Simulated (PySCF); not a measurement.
# SiH3 (silyl radical): U-wB97X-V/SBKJC (core potential)

Aim: the vertical doublet–quartet gap of SiH3 (silyl radical) at U-wB97X-V/SBKJC (core potential), from 2 runs. Input form: a Python script.

The results are computed with PySCF 2.14.0.

11 further runs of the same task are left out: 1 that didn't finish, 10 set aside as unsound or not needed.

**Experimental background.**

The silyl radical is a pyramid of $C_{3v}$ symmetry with three Si–H bonds and an unpaired electron in a silicon orbital of mixed 3s and 3p character; the values below are compiled ones from reference works. The 3p part of that orbital appears in ESR of the radical isolated in krypton, where the $^{29}\mathrm{Si}$ anisotropic coupling constant $B$ has a magnitude of $24$ G [5]. The isotropic $^{1}\mathrm{H}$ coupling of the matrix-trapped radical is $8.1$ G [6]. In krypton the radical rotates, and the observed $g_\perp = 2.005$ and $g_\parallel = 2.007$ [5] are motional averages, not the principal values of a fixed molecule.

The pyramid inverts through a planar form, and its umbrella mode $\nu_2$ ($A_1$) lies at $727.9\ \mathrm{cm^{-1}}$ in the gas [4]. This is an anharmonic interval in a double-well potential, so a harmonic frequency computed at the pyramidal minimum should lie above it.

For the energy of the bonds, the enthalpy of formation of the gas at $298$ K is given as $205.4 \pm 13$ kJ/mol [1] and as $200.4 \pm 2.5$ kJ/mol [2], which agree within their uncertainties. The $\mathrm{H_2Si{-}H}$ dissociation energy is listed as $268$ kJ/mol [3], which is low against the usual value of about $290$ kJ/mol and is doubtful as a benchmark. Adding an electron to the half-filled orbital releases $1.406$ eV, the electron affinity [3].

Sources

[1] a printed reference work, on heats of formation of free radicals
[2] a printed reference work, on enthalpies of formation of free radicals
[3] a printed reference work, on structure and properties of AH3 type molecules
[4] a printed reference work, on vibrational frequencies of pyramidal XH3 molecules
[5] a printed reference work, on ESR of matrix-isolated Group IV hydride radicals
[6] a printed reference work, on EPR hyperfine couplings of small inorganic radicals

The runs below aren't set against these values.

## (1) The molecule

SiH3 has 4 atoms, charge 0, and is taken as a doublet. SMILES: `[SiH3]`. Geometry: relaxed at GFN2-xTB.

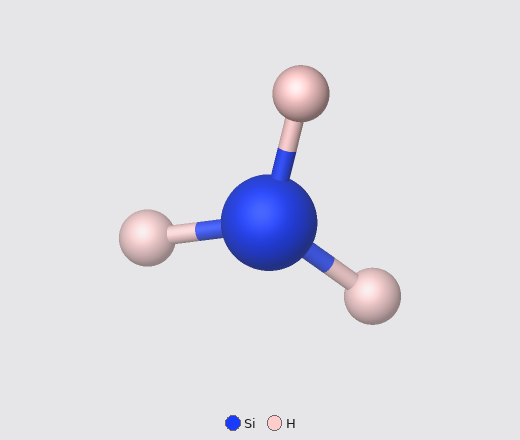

Viewed from a chosen angle; silicon blue, hydrogen pink.

## (2) A single-point energy at U-wB97X-V/SBKJC (core potential)

File calc.py:

```python
# [SiH3]
from pyscf import gto, dft

mol = gto.M(
    atom='''
Si     0.390342    -0.035716    -0.217489
H      1.109477     1.250583     2.089357
H     -0.368421    -2.648621     0.081995
H     -1.131398     1.433754    -1.953863
''',
    unit='bohr',
    ecp={'Si': 'sbkjc'},
    max_memory=1860,
    verbose=3,
    spin=1,
    basis='sbkjc',
)

mf = dft.UKS(mol)
mf.xc = 'wb97x-v'
mf.conv_tol = 1e-10
mf.nlcgrids.level = 1
mf.grids.level = 5
mf.kernel()
if not mf.converged:
    mf = mf.newton().run(mf.mo_coeff, mf.mo_occ)

etot = mf.e_tot
print('E = %.10f Eh' % etot)
```

Run with:

```
OMP_NUM_THREADS=1 python calc.py
```

Output:

```text
WARN: HOMO -0.0731380210216175 >= LUMO -0.0731380210216173

converged SCF energy = -5.55363364636727  <S^2> = 0.75171625  2S+1 = 2.0017155
E = -5.5536336464 Eh
```

Wall time 15 s (1 thread of Intel Xeon Platinum 8259CL at 2.50GHz (Skylake/Cascade Lake), shared host); peak memory 0.17 GiB.

## (3) The quartet

File mol.xyz:

```xyz
4
H3Si
Si     0.206560    -0.018900    -0.115090
H      0.587110     0.661780     1.105640
H     -0.194960    -1.401590     0.043390
H     -0.598710     0.758710    -1.033940
```

File calc.py:

```python
from pyscf import gto, dft

mol = gto.M(
    atom='mol.xyz',
    verbose=4,
    ecp={'Si': 'sbkjc'},
    max_memory=1860,
    basis='sbkjc',
    spin=3,
)

mf = dft.UKS(mol, xc='wb97x-v')
mf.nlcgrids.level = 1
mf.grids.level = 5
mf.conv_tol = 1e-10
mf.kernel()
if not mf.converged:
    mf = mf.newton().run(mf.mo_coeff, mf.mo_occ)

etot = mf.e_tot
print('E = %.10f Eh' % etot)
```

Run with:

```
OMP_NUM_THREADS=1 python calc.py
```

Output:

```text
PySCF version 2.14.0

[INPUT] num. atoms = 4
[INPUT] num. electrons = 7
[INPUT] charge = 0
[INPUT] spin (= nelec alpha-beta = 2S) = 3
[INPUT] symmetry False subgroup None
[INPUT] Mole.unit = angstrom
[INPUT] Symbol           X                Y                Z      unit          X                Y                Z       unit  Magmom
[INPUT]  1 Si     0.206560000000  -0.018900000000  -0.115090000000 AA    0.390341828290  -0.035715823754  -0.217488579676 Bohr   0.0
[INPUT]  2 H      0.587110000000   0.661780000000   1.105640000000 AA    1.109477104993   1.250582954715   2.089356792364 Bohr   0.0
[INPUT]  3 H     -0.194960000000  -1.401590000000   0.043390000000 AA   -0.368421005245  -2.648621238929   0.081995216545 Bohr   0.0
[INPUT]  4 H     -0.598710000000   0.758710000000  -1.033940000000 AA   -1.131397928038   1.433754107969  -1.953863429233 Bohr   0.0

nuclear repulsion = 5.03256379736092
number of shells = 10
number of NR pGTOs = 25
number of NR cGTOs = 14
basis = sbkjc
ecp = {'Si': 'sbkjc'}

******** <class 'pyscf.dft.uks.UKS'> ********
method = UKS
initial guess = minao
damping factor = 0
level_shift factor = 0
DIIS = <class 'pyscf.scf.diis.CDIIS'>
diis_start_cycle = 1
diis_space = 8
diis_damp = 0
SCF conv_tol = 1e-10
SCF conv_tol_grad = None
SCF max_cycles = 50
direct_scf = True
direct_scf_tol = 1e-13
number electrons alpha = 5  beta = 2
XC library pyscf.dft.libxc version 7.0.0
    S. Lehtola, C. Steigemann, M. J.T. Oliveira, and M. A.L. Marques.,  SoftwareX 7, 1–5 (2018)
XC functionals = wb97x-v
    N. Mardirossian and M. Head-Gordon.,  Phys. Chem. Chem. Phys. 16, 9904-9924 (2014)
radial grids:
    Treutler-Ahlrichs [JCP 102, 346 (1995); DOI:10.1063/1.469408] (M4) radial grids

[... 21 lines left out ...]
[... the frontier-level lines of each cycle are left out ...]
[... 1 line left out ...]
[... 1 line left out ...]
[... 5 lines left out ...]
[... 5 lines left out ...]
[... 5 lines left out ...]
[... 5 lines left out ...]
[... 5 lines left out ...]
[... 5 lines left out ...]
[... 5 lines left out ...]
[... 5 lines left out ...]
[... 5 lines left out ...]
[... 5 lines left out ...]
[... 5 lines left out ...]

cycle= 12 E= -5.18155435148638  delta_E= -2.26e-06  |g|= 0.000368  |ddm|= 0.0196


cycle= 13 E= -5.18155600816776  delta_E= -1.66e-06  |g|= 0.000193  |ddm|= 0.019


cycle= 14 E= -5.18155688725615  delta_E= -8.79e-07  |g|= 0.000103  |ddm|= 0.02


cycle= 15 E= -5.18155708172759  delta_E= -1.94e-07  |g|= 6.49e-05  |ddm|= 0.00755


cycle= 16 E= -5.18155717755052  delta_E= -9.58e-08  |g|= 3.11e-05  |ddm|= 0.007


cycle= 17 E= -5.18155719146434  delta_E= -1.39e-08  |g|= 8.51e-06  |ddm|= 0.00146


cycle= 18 E= -5.18155719242886  delta_E= -9.65e-10  |g|= 2.77e-06  |ddm|= 0.000619


cycle= 19 E= -5.18155719248537  delta_E= -5.65e-11  |g|= 1.13e-06  |ddm|= 7.3e-05


Extra cycle  E= -5.18155719249069  delta_E= -5.32e-12  |g|= 7.49e-07  |ddm|= 1.49e-05
converged SCF energy = -5.18155719249069  <S^2> = 3.7512615  2S+1 = 4.0006307
E = -5.1815571925 Eh
```

It took 29 s on 1 thread of Intel Xeon Platinum 8259CL at 2.50GHz (Skylake/Cascade Lake), shared host; peak memory 0.17 GiB.

## (4) Outcome

Level: U-wB97X-V/SBKJC (core potential).

| quantity | value |
| --- | --- |
| doublet: total energy | -5.55363 Eh |
| doublet: dipole moment | 0.42 D |
| doublet: HOMO energy (highest over α and β) | -8.00 eV |
| doublet: LUMO energy (lowest over α and β) | -0.38 eV |
| doublet: ⟨S²⟩ | 0.752 |
| quartet: total energy | -5.18156 Eh |
| quartet: dipole moment | 0.33 D |
| quartet: HOMO energy (highest over α and β) | -2.81 eV |
| quartet: ⟨S²⟩ | 3.751 |
| vertical energy of the quartet above the doublet | 10.125 eV |

At this shape the quartet lies 10.12 eV (977 kJ/mol) above the doublet.
